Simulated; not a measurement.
# NO2 (nitrogen dioxide): levels of theory compared

We compute a comparison of 6 runs (U-revPBE/STO-3G, UB3LYP/STO-3G, UCAM-B3LYP/STO-3G, UHSE06/STO-3G, USVWN5/STO-3G, UCCSDT/STO-3G) of NO2 (nitrogen dioxide). 

Program for the calculation: unnamed code.

42 further runs of the same task are left out: 8 that didn't finish, 34 set aside as unsound or not needed.

**Experimental background.**

Nitrogen dioxide is a bent molecule. In the gas phase, a compiled structure gives an N–O bond length of 1.188 ± 0.005 Å and an O–N–O angle of 134.10 ± 0.25° [4].

Its compiled enthalpy of formation from the elements, for the ideal gas at 0 K, is 8.59 ± 0.2 kcal/mol [1]. At 298 K, reference works give 34.23 ± 0.5 kJ/mol [2] and 7.93 kcal/mol [3]. The second of these is about 33 kJ/mol, so the two differ by roughly 1 kJ/mol, more than the uncertainty attached to the first. The molar heat capacity of the gas at constant volume is listed as 6.9 cal/(mol K) at room temperature [8].

The first adiabatic ionisation energy is 9.586 ± 0.002 eV [6] and the electron affinity 2.273 eV [7], both compiled values. The gas-phase proton affinity is tabulated as 591.0 kJ/mol [5]. For the oxygen 1s level, a compilation of gas-phase photoelectron data gives a binding energy of 541.3 eV [11].

The permanent electric dipole moment is listed as 0.316 × 10⁻¹⁸ esu cm, and the mean polarisability volume as 30.2 × 10⁻²⁵ cm³ [9].

In the near infrared, the ν₁+3ν₃ combination band of the main isotopologue, ¹⁶O¹⁴N¹⁶O, is centred at 5984.7 cm⁻¹, a value quoted from earlier work [10]. The same band of ¹⁸O¹⁴N¹⁸O was first observed at 5854 cm⁻¹, with a Fourier-transform spectrometer coupled to an optical cavity that lengthens the absorption path [10]. That measurement was made at room temperature on a gas mixture at a total pressure of 8.2 mbar, prepared by oxygen exchange between NO₂ and H₂¹⁸O [10]. Replacing both oxygen atoms thus lowers the band centre by about 131 cm⁻¹. Because of anharmonicity, both centres lie below the corresponding sums of harmonic wavenumbers.

Sources

[1] a printed reference work, on enthalpies of formation of small gas molecules
[2] a printed reference work, on thermodynamic properties of minerals and nitrogen compounds
[3] a printed reference work, on thermochemical properties of nickel, niobium and nitrogen compounds
[4] a printed reference work, on bond lengths and angles of inorganic molecules
[5] a printed reference work, on gas-phase proton affinities and ionisation energies
[6] a printed reference work, on ionisation energies of gas-phase atoms and small molecules
[7] a printed reference work, on electron affinities and ionization of atoms and molecules
[8] a printed reference work, on kinetic theory and specific heats of gases
[9] a printed reference work, on physical properties of adsorbate gases and vapors
[10] "Experimental observation of the ν1+3ν3 combination bands of 16O14N18O and 18O14N18O in the near infrared spectral region" (2024, doi:10.1016/j.heliyon.2024.e24853)
[11] a printed reference work, on core-level binding energies from photoelectron spectroscopy

The runs below aren't set against these values.

**1. The system as given**

NO2 has 3 atoms, charge 0, and is taken as a doublet. As SMILES, `[O]N=O`. The O3–N2 distance was set to 2.361 Å, away from the relaxed value. At this shape a bond of the SMILES string is far longer than usual.

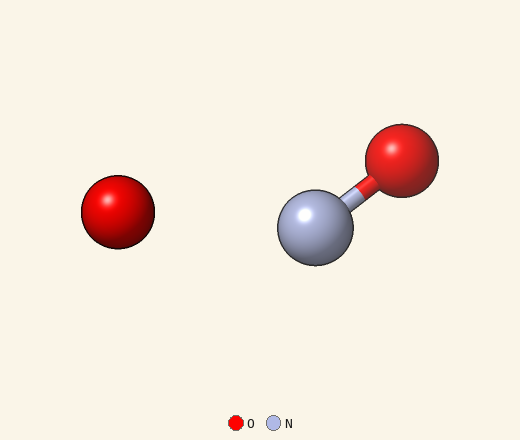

Viewed from a chosen angle; oxygen red, nitrogen light blue.

**2. A single-point energy at U-revPBE/STO-3G (run 1)**

The input, job.yaml:

```yaml
crystal:
  periodic: [false, false, false]
  atoms:
    - {symbol: O, position_ang: [-0.092358, -2.201536, -0.282129]}
    - {symbol: N, position_ang: [-0.541928, -1.117526, -0.413479]}
    - {symbol: O, position_ang: [0.046180, 1.100790, 0.141070]}
basis:
  gaussian:
    orbitals: STO-3G
magnetization:
  spin_polarized: true
  initial_magnetization: 1
hamiltonian:
  xc: {name: revPBE}
accuracy: high
```

Launch:

```sh
$ dft run job.yaml --threads 1 --pin off --max-ram 2610MiB --events-out events.jsonl --progress --plain --runs-dir runs
```

The log of the run:

```text
Warning: RAYON_NUM_THREADS=1 ignored (pool sized by the plan → 1); use --threads N
Functional definition: revPBE
  name "revPBE"
  parameter kappa = 1.245
  parameter beta = 0.06672455060314922
  exchange = pbe_x(kappa = kappa, mu = beta*pi^2/3)
  correlation = pbe_c(beta = beta)
240 factors; integrals over basis functions are off by at most 3.1e-8 eV
mean field evaluation 1: about -5486.1786 eV, gradient 2.4e1 eV
mean field evaluation 2: about -5261.8789 eV, gradient 4.4e1 eV
mean field evaluation 4: about -5416.7596 eV, gradient 8.8e1 eV
mean field evaluation 8: about -5500.0148 eV, gradient 2.7e0 eV
mean field evaluation 16: about -5500.9895 eV, gradient 2.1e-5 eV
mean field evaluation 32: about -5500.9187 eV, gradient 2.0e0 eV
mean field evaluation 64: about -5498.9872 eV, gradient 1.0e1 eV
mean field evaluation 96: about -5500.4958 eV, gradient 3.8e-2 eV
mean field evaluation 128: about -5500.9700 eV, gradient 1.1e0 eV
mean field evaluation 160: about -5500.7590 eV, gradient 6.5e-1 eV
mean field -5500.98948833 eV, -202.1576349915 hartree, gradient 2.2e-8 eV, S^2 1.533402; 15 other end points of the search recorded, 0 dependent functions left out
reference -5500.98948942 eV, -202.1576350317 hartree; 12, 11 occupied and 3, 4 virtual orbitals, 240 factors
Total energy: -5500.98948942 eV, -202.1576350317 hartree
```

Run time: 6.9 s. Hardware: 1 thread of Arm Neoverse V1, shared host; peak memory 0.1 GiB.

**3. A single-point energy at UB3LYP/STO-3G (run 2)**

The input, input.yaml:

```yaml
crystal:
  periodic: [false, false, false]
  atoms:
    - {symbol: O, position_ang: [-0.092358, -2.201536, -0.282129]}
    - {symbol: N, position_ang: [-0.541928, -1.117526, -0.413479]}
    - {symbol: O, position_ang: [0.046180, 1.100790, 0.141070]}
basis:
  gaussian: {orbitals: STO-3G}
magnetization: {spin_polarized: true, initial_magnetization: 1}
hamiltonian: {xc: {name: B3LYP}}
accuracy: high
```

Launch:

```sh
$ dft run input.yaml --threads 1 --pin off --max-ram 2610MiB --events-out events.jsonl --progress --plain --runs-dir runs
```

The log of the run:

```text
Warning: RAYON_NUM_THREADS=1 ignored (pool sized by the plan → 1); use --threads N
Functional definition: B3LYP
  name "B3LYP"
  parameter a0 = 0.2
  parameter ax = 0.72
  parameter ac = 0.81
  exchange = (1 - a0 - ax)*slater_x + ax*b88_x + a0*exact_x
  correlation = (1 - ac)*vwn_rpa_c + ac*lyp_c
240 factors; integrals over basis functions are off by at most 3.1e-8 eV
mean field evaluation 1: about -5487.0768 eV, gradient 2.0e1 eV
mean field evaluation 2: about -5266.5478 eV, gradient 3.8e1 eV
mean field evaluation 4: about -5457.4905 eV, gradient 4.2e1 eV
mean field evaluation 8: about -5499.1689 eV, gradient 2.1e0 eV
mean field evaluation 16: about -5500.4108 eV, gradient 2.8e-2 eV
mean field evaluation 32: about -5493.5608 eV, gradient 2.2e1 eV
mean field evaluation 64: about -5501.0184 eV, gradient 8.9e-1 eV
mean field -5501.22818429 eV, -202.1664069063 hartree, gradient 4.5e-9 eV, S^2 1.672167; 4 other end points of the search recorded, 0 dependent functions left out
reference -5501.22820202 eV, -202.1664075577 hartree; 12, 11 occupied and 3, 4 virtual orbitals, 240 factors
Total energy: -5501.22820202 eV, -202.1664075577 hartree
```

It took 6.9 s on 1 thread of Arm Neoverse V1, shared host; peak memory 0.11 GiB.

**4. The energy at UCAM-B3LYP/STO-3G (run 3)**

The input, molecule.yaml:

```yaml
crystal:
  periodic: [false, false, false]
  atoms:
    - {symbol: O, position_ang: [-0.092358, -2.201536, -0.282129]}
    - {symbol: "N", position_ang: [-0.541928, -1.117526, -0.413479]}
    - {symbol: O, position_ang: [0.046180, 1.100790, 0.141070]}
basis:
  gaussian:
    orbitals: STO-3G
magnetization:
  spin_polarized: true
  initial_magnetization: 1
hamiltonian:
  xc: {name: CAM-B3LYP}
accuracy: high
```

Launch:

```sh
$ dft run molecule.yaml --threads 1 --pin off --max-ram 2610MiB --events-out events.jsonl --progress --plain --runs-dir runs
```

The log of the run, shortened:

```text
Warning: RAYON_NUM_THREADS=1 ignored (pool sized by the plan → 1); use --threads N
Functional definition: CAM-B3LYP
  name "CAM-B3LYP"
[...]
240 factors; integrals over basis functions are off by at most 3.1e-8 eV
129 factors; integrals over basis functions are off by at most 1.3e-9 eV
[...]
mean field -5499.00385334 eV, -202.0846642515 hartree, gradient 8.0e-9 eV, S^2 1.698556; 4 other end points of the search recorded, 0 dependent functions left out
reference -5499.00386195 eV, -202.0846645680 hartree; 12, 11 occupied and 3, 4 virtual orbitals, 240 factors
Total energy: -5499.00386195 eV, -202.0846645680 hartree
```

Wall time 5.7 s (1 thread of Arm Neoverse V1, shared host); peak memory 0.11 GiB.

Runs 4 to 5 aren't shown in full; the table further down has their settings and results.

**5. The energy at UCCSDT/STO-3G (run 6)**

The input, input.yaml:

```yaml
crystal:
  periodic: [false, false, false]
  atoms:
    - {symbol: O, position_ang: [-0.092358, -2.201536, -0.282129]}
    - {symbol: "N", position_ang: [-0.541928, -1.117526, -0.413479]}
    - {symbol: O, position_ang: [0.046180, 1.100790, 0.141070]}
basis:
  gaussian:
    orbitals: STO-3G
magnetization:
  spin_polarized: true
  initial_magnetization: 1
correlation:
  method: ccsdt
  frozen_orbitals: {"N": 1, O: 1}
accuracy: high
scf:
  omitted_lower_state_checks: [cluster_reference, increment]
```

Launch:

```sh
$ dft run input.yaml --threads 1 --pin off --max-ram 2610MiB --events-out events.jsonl --progress --plain --runs-dir runs
```

The log of the run:

```text
Warning: RAYON_NUM_THREADS=1 ignored (pool sized by the plan → 1); use --threads N
[... 23 lines left out ...]
3 core orbitals not correlated: weight in the atoms' cores, before any rotation towards them, 1.000 or more for the frozen orbitals, at most 0.000 for the correlated occupied ones
[... 230 lines left out ...]
Total energy: -5482.34211796 eV, -201.4723567700 hartree
Checks for a lower state left out: cluster_reference, increment
```

Run time: 4.2 s. Hardware: 1 thread of Arm Neoverse V1, shared host.

**6. All runs side by side**

| run | level | frozen core orbitals | energy (Eh) | ⟨S²⟩ | wall time |
| --- | --- | --- | --- | --- | --- |
| 1 | U-revPBE/STO-3G | – | -202.157635 | 1.533 | 6.9 s |
| 2 | UB3LYP/STO-3G | – | -202.166408 | 1.672 | 6.9 s |
| 3 | UCAM-B3LYP/STO-3G | – | -202.084665 | 1.699 | 5.7 s |
| 4 | UHSE06/STO-3G | – | -201.988370 | 1.688 | 9 s |
| 5 | USVWN5/STO-3G | – | -200.630666 | 1.525 | 3.3 s |
| 6 | UCCSDT/STO-3G | 3 | -201.472357 | 2.084 | 4.2 s |

**7. Results**

| quantity | value |
| --- | --- |
| run 6: total energy | -201.47236 Eh |
| run 6: correlation energy (3 core orbitals frozen) | -131.7 mEh |
| run 6: ⟨S²⟩ of the reference determinant | 2.084 |
| run 6: T1 diagnostic | 0.064 |

**Reading.** Totals of different functionals can't be ranked against each other. In runs 1, 2, 3, 4, 5, 6 the basis is minimal, so the values are rough. Spin contamination of the reference: run 6 ⟨S²⟩ = 2.08, run 3 ⟨S²⟩ = 1.70, run 4 ⟨S²⟩ = 1.69, run 2 ⟨S²⟩ = 1.67, run 1 ⟨S²⟩ = 1.53, run 5 ⟨S²⟩ = 1.52. Where it is this large, the reference is a mixture of spin states, and values that rest on it are in doubt. All runs together took 36 s, the longest 9 s.
